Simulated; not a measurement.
# One shape, several levels: CH3F (SMILES CF)

We compute a comparison of 6 runs (B2PLYP/STO-3G, BHLYP/STO-3G, PBE/STO-3G, UB3LYP/STO-3G, CCSDT/STO-3G, FCI/STO-3G) of CH3F. 

The calculation is run with an electronic-structure code.

55 further runs of the same task are left out: 3 that didn't finish, 52 set aside as unsound or not needed.

**What is known from experiment.**

The species is fluoromethane, a symmetric top of C₃ᵥ symmetry, and most of the values are compiled ones from reference works. The compiled geometry has a C–F bond of 1.383 Å, a C–H bond of 1.100 Å and an H–C–H angle of 110.6° [6]; a rounded C–F length of 139 pm is also tabulated [10]. Hard X-ray diffraction on the fluid near and above its critical point gave a C–F distance of 1.416 ± 0.008 Å, independent of density [9]. This distance, called an equilibrium one in the source, comes from a Debye-equation fit with a separate displacement parameter [9]. It exceeds the compiled 1.383 Å by 0.033 Å, about four times its stated uncertainty, and is unusually long for this molecule, so it is a poor reference for the free-molecule geometry. The rotational constant B, perpendicular to the symmetry axis, is 25536.12 MHz [8]. An older microwave value of 0.851204 cm⁻¹ [7] is about 0.07% lower on conversion; the former is preferred because it matches the well-established ground-state constant.

The C–F stretch ν₃ of the isolated monomer lies at 1048.6 cm⁻¹ in the infrared [13]. An older compiled value puts the CH₃ deformation ν₂ at 1468 cm⁻¹ [14], but this figure is closer to the degenerate deformation ν₅, which lies slightly above ν₂, so the assignment is doubtful. The electric dipole moment is given as 6.19 × 10⁻³⁰ C m [1], 1.85 D [2] and 1.858 D [3], which agree to within 0.01 D. The mean static polarisability, from the dielectric constant, is 3.30 × 10⁻⁴⁰ C² m² J⁻¹ [1].

Photoelectron spectroscopy gives an adiabatic ionisation energy of 12.54 eV and a vertical one of 13.05 eV for the 2e orbital [4]; another compilation has 12.47 eV for the first ionisation energy [5]. The vertical value is the one to set beside a calculation at the fixed geometry of the neutral molecule. Core-level binding energies from X-ray photoelectron spectroscopy are 293.6 ± 0.2 eV for C 1s and 692.4 ± 0.2 eV for F 1s [11]. The proton affinity is 598.9 kJ/mol [12], and the C–F bond strength, for dissociation into CH₃ and F, is 460 kJ/mol [10]. Relative to a static calculation, anharmonicity lowers the C–F stretch by roughly 20–30 cm⁻¹, zero-point energy lowers the bond strength by roughly 25 kJ/mol, and the dielectric polarisability includes a positive vibrational part beyond the electronic one.

The compiled ¹H NMR shifts of the methyl protons are 4.26 ppm [18], 4.3 ppm [17] and 4.5 ppm [16], and the geminal ²J(H–H) coupling is −9.6 Hz [15]; these are suited only to coarse comparison.

Sources

[1] a printed reference work, on molecular polarisabilities and hyperpolarisabilities of small molecules
[2] a printed reference work, on gas-phase electric dipole moments of small molecules
[3] a printed reference work, on permittivity and dipole moments of gases
[4] a printed reference work, on ionization energies of small gas-phase molecules
[5] a printed reference work, on gas-phase proton affinities and ionisation energies
[6] a printed reference work, on calculated and experimental geometries of small molecules
[7] a printed reference work, on microwave rotational spectroscopy of symmetric top molecules
[8] a printed reference work, on rotational energy levels of symmetric rotor molecules
[9] "The structure of fluid trifluoromethane and methylfluoride" (2000, arXiv:cond-mat/0006157)
[10] a printed reference work, on naming, properties and preparation of alkyl halides
[11] a printed reference work, on core-level binding energies of small gas molecules
[12] a printed reference work, on gas-phase proton affinities of small molecules
[13] a printed reference work, on infrared predissociation spectroscopy of size-selected molecular clusters
[14] a printed reference work, on photoelectron spectra of fluoromethanes and halogenated ethane
[15] a printed reference work, on geminal proton coupling constants in NMR spectroscopy
[16] a printed reference work, on proton NMR chemical shifts of organic groups
[17] a printed reference work, on proton NMR shifts, units and azeotrope tables
[18] a printed reference work, on proton NMR chemical shifts and substituent effects

This is context; the session makes no direct comparison.

## (1) The structure to begin with

CH3F: 5 atoms, total charge 0, spin state singlet. As SMILES, `CF`. The H4–C1 distance was set to 2.185 Å, away from the relaxed value. At this shape a bond of the SMILES string is far longer than usual.

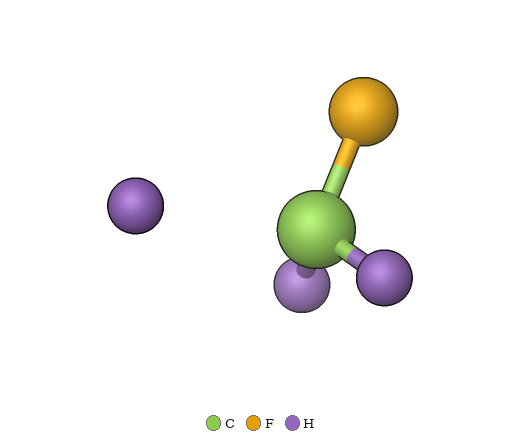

The structure, seen from a chosen angle (carbon green, fluorine amber, hydrogen purple).

## (2) A single-point energy at B2PLYP/STO-3G (run 1)

in.yaml

```yaml
crystal:
  periodic: [false, false, false]
  atoms:
    - {symbol: C, position_ang: [0.003400, -0.730201, 0.787601]}
    - {symbol: F, position_ang: [1.148200, -1.473601, 0.611201]}
    - {symbol: H, position_ang: [-0.864600, -1.390001, 0.721801]}
    - {symbol: H, position_ang: [-0.104800, 0.796000, -0.772000]}
    - {symbol: H, position_ang: [0.034300, -0.254601, 1.770501]}
basis:
  gaussian: {orbitals: STO-3G}
hamiltonian: {xc: {name: B2PLYP}}
correlation: {frozen_orbitals: {C: 1, F: 1, H: 0}}
accuracy: high
```

Run with:

```sh
dft run in.yaml --threads 1 --pin off --max-ram 2610MiB --events-out events.jsonl --progress --plain --runs-dir runs
```

What it wrote:

```text
Warning: RAYON_NUM_THREADS=1 ignored (pool sized by the plan → 1); use --threads N
Functional definition: B2PLYP
  name "B2PLYP"
  parameter a = 0.53
  parameter c = 0.27
  exchange = (1 - a)*b88_x + a*exact_x
  correlation = (1 - c)*lyp_c + c*(mp2_os + mp2_ss)
206 factors; integrals over basis functions are off by at most 2.5e-8 eV
mean field evaluation 1: about -3735.3728 eV, gradient 2.4e1 eV
mean field evaluation 2: about -3735.3723 eV, gradient 2.4e1 eV
mean field evaluation 4: about -3737.9773 eV, gradient 2.7e0 eV
mean field evaluation 8: about -3738.0159 eV, gradient 2.1e-2 eV
mean field evaluation 16: about -3738.0159 eV, gradient 2.1e-7 eV
mean field -3738.01593619 eV, -137.3695519367 hartree, gradient 1.4e-8 eV, S^2 0.000000; 0 other end points of the search recorded, 0 dependent functions left out; unrestricted orbitals would lower it
2 core orbitals not correlated: weight in the atoms' cores, before any rotation towards them, 1.000 or more for the frozen orbitals, at most 0.000 for the correlated occupied ones
reference -3738.01595128 eV, -137.3695524915 hartree; 7, 7 occupied and 4, 4 virtual orbitals, 206 factors
second order -5.06936851 eV of doubles, -0.00000000 eV of singles
Total energy: -3739.38468078 eV, -137.4198523728 hartree
```

Run time: 0.93 s. Hardware: 1 thread of Arm Neoverse V1, shared host.

## (3) The energy at BHLYP/STO-3G (run 2)

input.yaml

```yaml
crystal:
  periodic: [false, false, false]
  atoms:
    - symbol: C
      position_ang: [0.003400, -0.730201, 0.787601]
    - symbol: F
      position_ang: [1.148200, -1.473601, 0.611201]
    - symbol: H
      position_ang: [-0.864600, -1.390001, 0.721801]
    - symbol: H
      position_ang: [-0.104800, 0.796000, -0.772000]
    - symbol: H
      position_ang: [0.034300, -0.254601, 1.770501]
basis:
  gaussian: {orbitals: STO-3G}
hamiltonian: {xc: {name: BHLYP}}
accuracy: high
```

Run with:

```sh
dft run input.yaml --threads 1 --pin off --max-ram 2610MiB --events-out events.jsonl --progress --plain --runs-dir runs
```

What it wrote:

```text
Warning: RAYON_NUM_THREADS=1 ignored (pool sized by the plan → 1); use --threads N
Functional definition: BHLYP
  name "BHLYP"
  parameter a = 0.5
  exchange = (1 - a)*b88_x + a*exact_x
  correlation = lyp_c
206 factors; integrals over basis functions are off by at most 2.5e-8 eV
mean field evaluation 1: about -3740.0039 eV, gradient 2.3e1 eV
mean field evaluation 2: about -3737.4223 eV, gradient 3.1e1 eV
mean field evaluation 4: about -3742.4946 eV, gradient 7.9e-1 eV
mean field evaluation 8: about -3742.4956 eV, gradient 7.0e-3 eV
mean field evaluation 16: about -3742.4956 eV, gradient 4.8e-8 eV
mean field -3742.49557582 eV, -137.5341756569 hartree, gradient 5.2e-8 eV, S^2 0.000000; 0 other end points of the search recorded, 0 dependent functions left out
reference -3742.49559193 eV, -137.5341762489 hartree; 9, 9 occupied and 4, 4 virtual orbitals, 206 factors
Total energy: -3742.49559193 eV, -137.5341762489 hartree
```

Wall time 0.66 s (1 thread of Arm Neoverse V1, shared host).

Runs 3 to 5 aren't shown in full; the table further down has their settings and results.

## (4) A single-point energy at FCI/STO-3G (run 6)

in.yaml: that of step 2 with these lines changed.

```diff
@@ -10,4 +10,4 @@
   gaussian: {orbitals: STO-3G}
-hamiltonian: {xc: {name: B2PLYP}}
-correlation: {frozen_orbitals: {C: 1, F: 1, H: 0}}
+magnetization: {spin_polarized: false}
+correlation: {method: fci, frozen_orbitals: {C: 1, F: 1, H: 0}}
 accuracy: high
```

Run with:

```sh
dft run in.yaml --threads 1 --pin off --max-ram 2610MiB --events-out events.jsonl --progress --plain --runs-dir runs
```

What it wrote, shortened:

```text
Warning: RAYON_NUM_THREADS=1 ignored (pool sized by the plan → 1); use --threads N
Functional definition: HF
  name "HF"
[...]
206 factors; integrals over basis functions are off by at most 2.5e-8 eV
[...]
mean field -3725.30882106 eV, -136.9025740688 hartree, gradient 1.0e-8 eV, S^2 0.000000; 0 other end points of the search recorded, 0 dependent functions left out; unrestricted orbitals would lower it
[...]
unrestricted determinant -3728.01775122 eV, -137.0021254160 hartree, S^2 0.8931
2 core orbitals not correlated: weight in the atoms' cores, before any rotation towards them, 1.000 or more for the frozen orbitals, at most 0.000 for the correlated occupied ones
reference -3725.30882106 eV, -136.9025740688 hartree; 7, 7 occupied and 4, 4 virtual orbitals, 206 factors
state -3730.81311379 eV, -137.1048530957 hartree
Total energy: -3730.81311379 eV, -137.1048530957 hartree
```

It took 0.52 s on 1 thread of Arm Neoverse V1, shared host.

## (5) Overview of the runs

```
run          level  frozen core orbitals  energy (Eh)  wall time
  1  B2PLYP/STO-3G                     2  -137.419852     0.93 s
  2   BHLYP/STO-3G                     –  -137.534176     0.66 s
  3     PBE/STO-3G                     –  -137.473144     0.79 s
  4  UB3LYP/STO-3G                     –  -137.620510      2.8 s
  5   CCSDT/STO-3G                     2  -137.104408     0.18 s
  6     FCI/STO-3G                     2  -137.104853     0.52 s
```

## (6) What came out

| quantity | value |
| --- | --- |
| run 6: total energy | -137.10485 Eh |
| run 6: correlation energy (2 core orbitals frozen) | -202.3 mEh |

**Reading.** Against full CI in this basis: CCSDT +0.4 mEh. Totals of different functionals can't be ranked against each other. In runs 1, 5 the log says that unrestricted orbitals would lower the reference, so the values rest on an unstable closed-shell determinant (other closed-shell runs at this shape may share the fault). In runs 1, 2, 3, 4, 5, 6 the basis is minimal, so the values are rough. In runs 1, 2, 3 a closed-shell determinant meets a far-stretched bond, which it describes badly. Spin contamination of the reference: run 4 ⟨S²⟩ = 0.57. All runs together took 5.9 s, the longest 2.8 s.
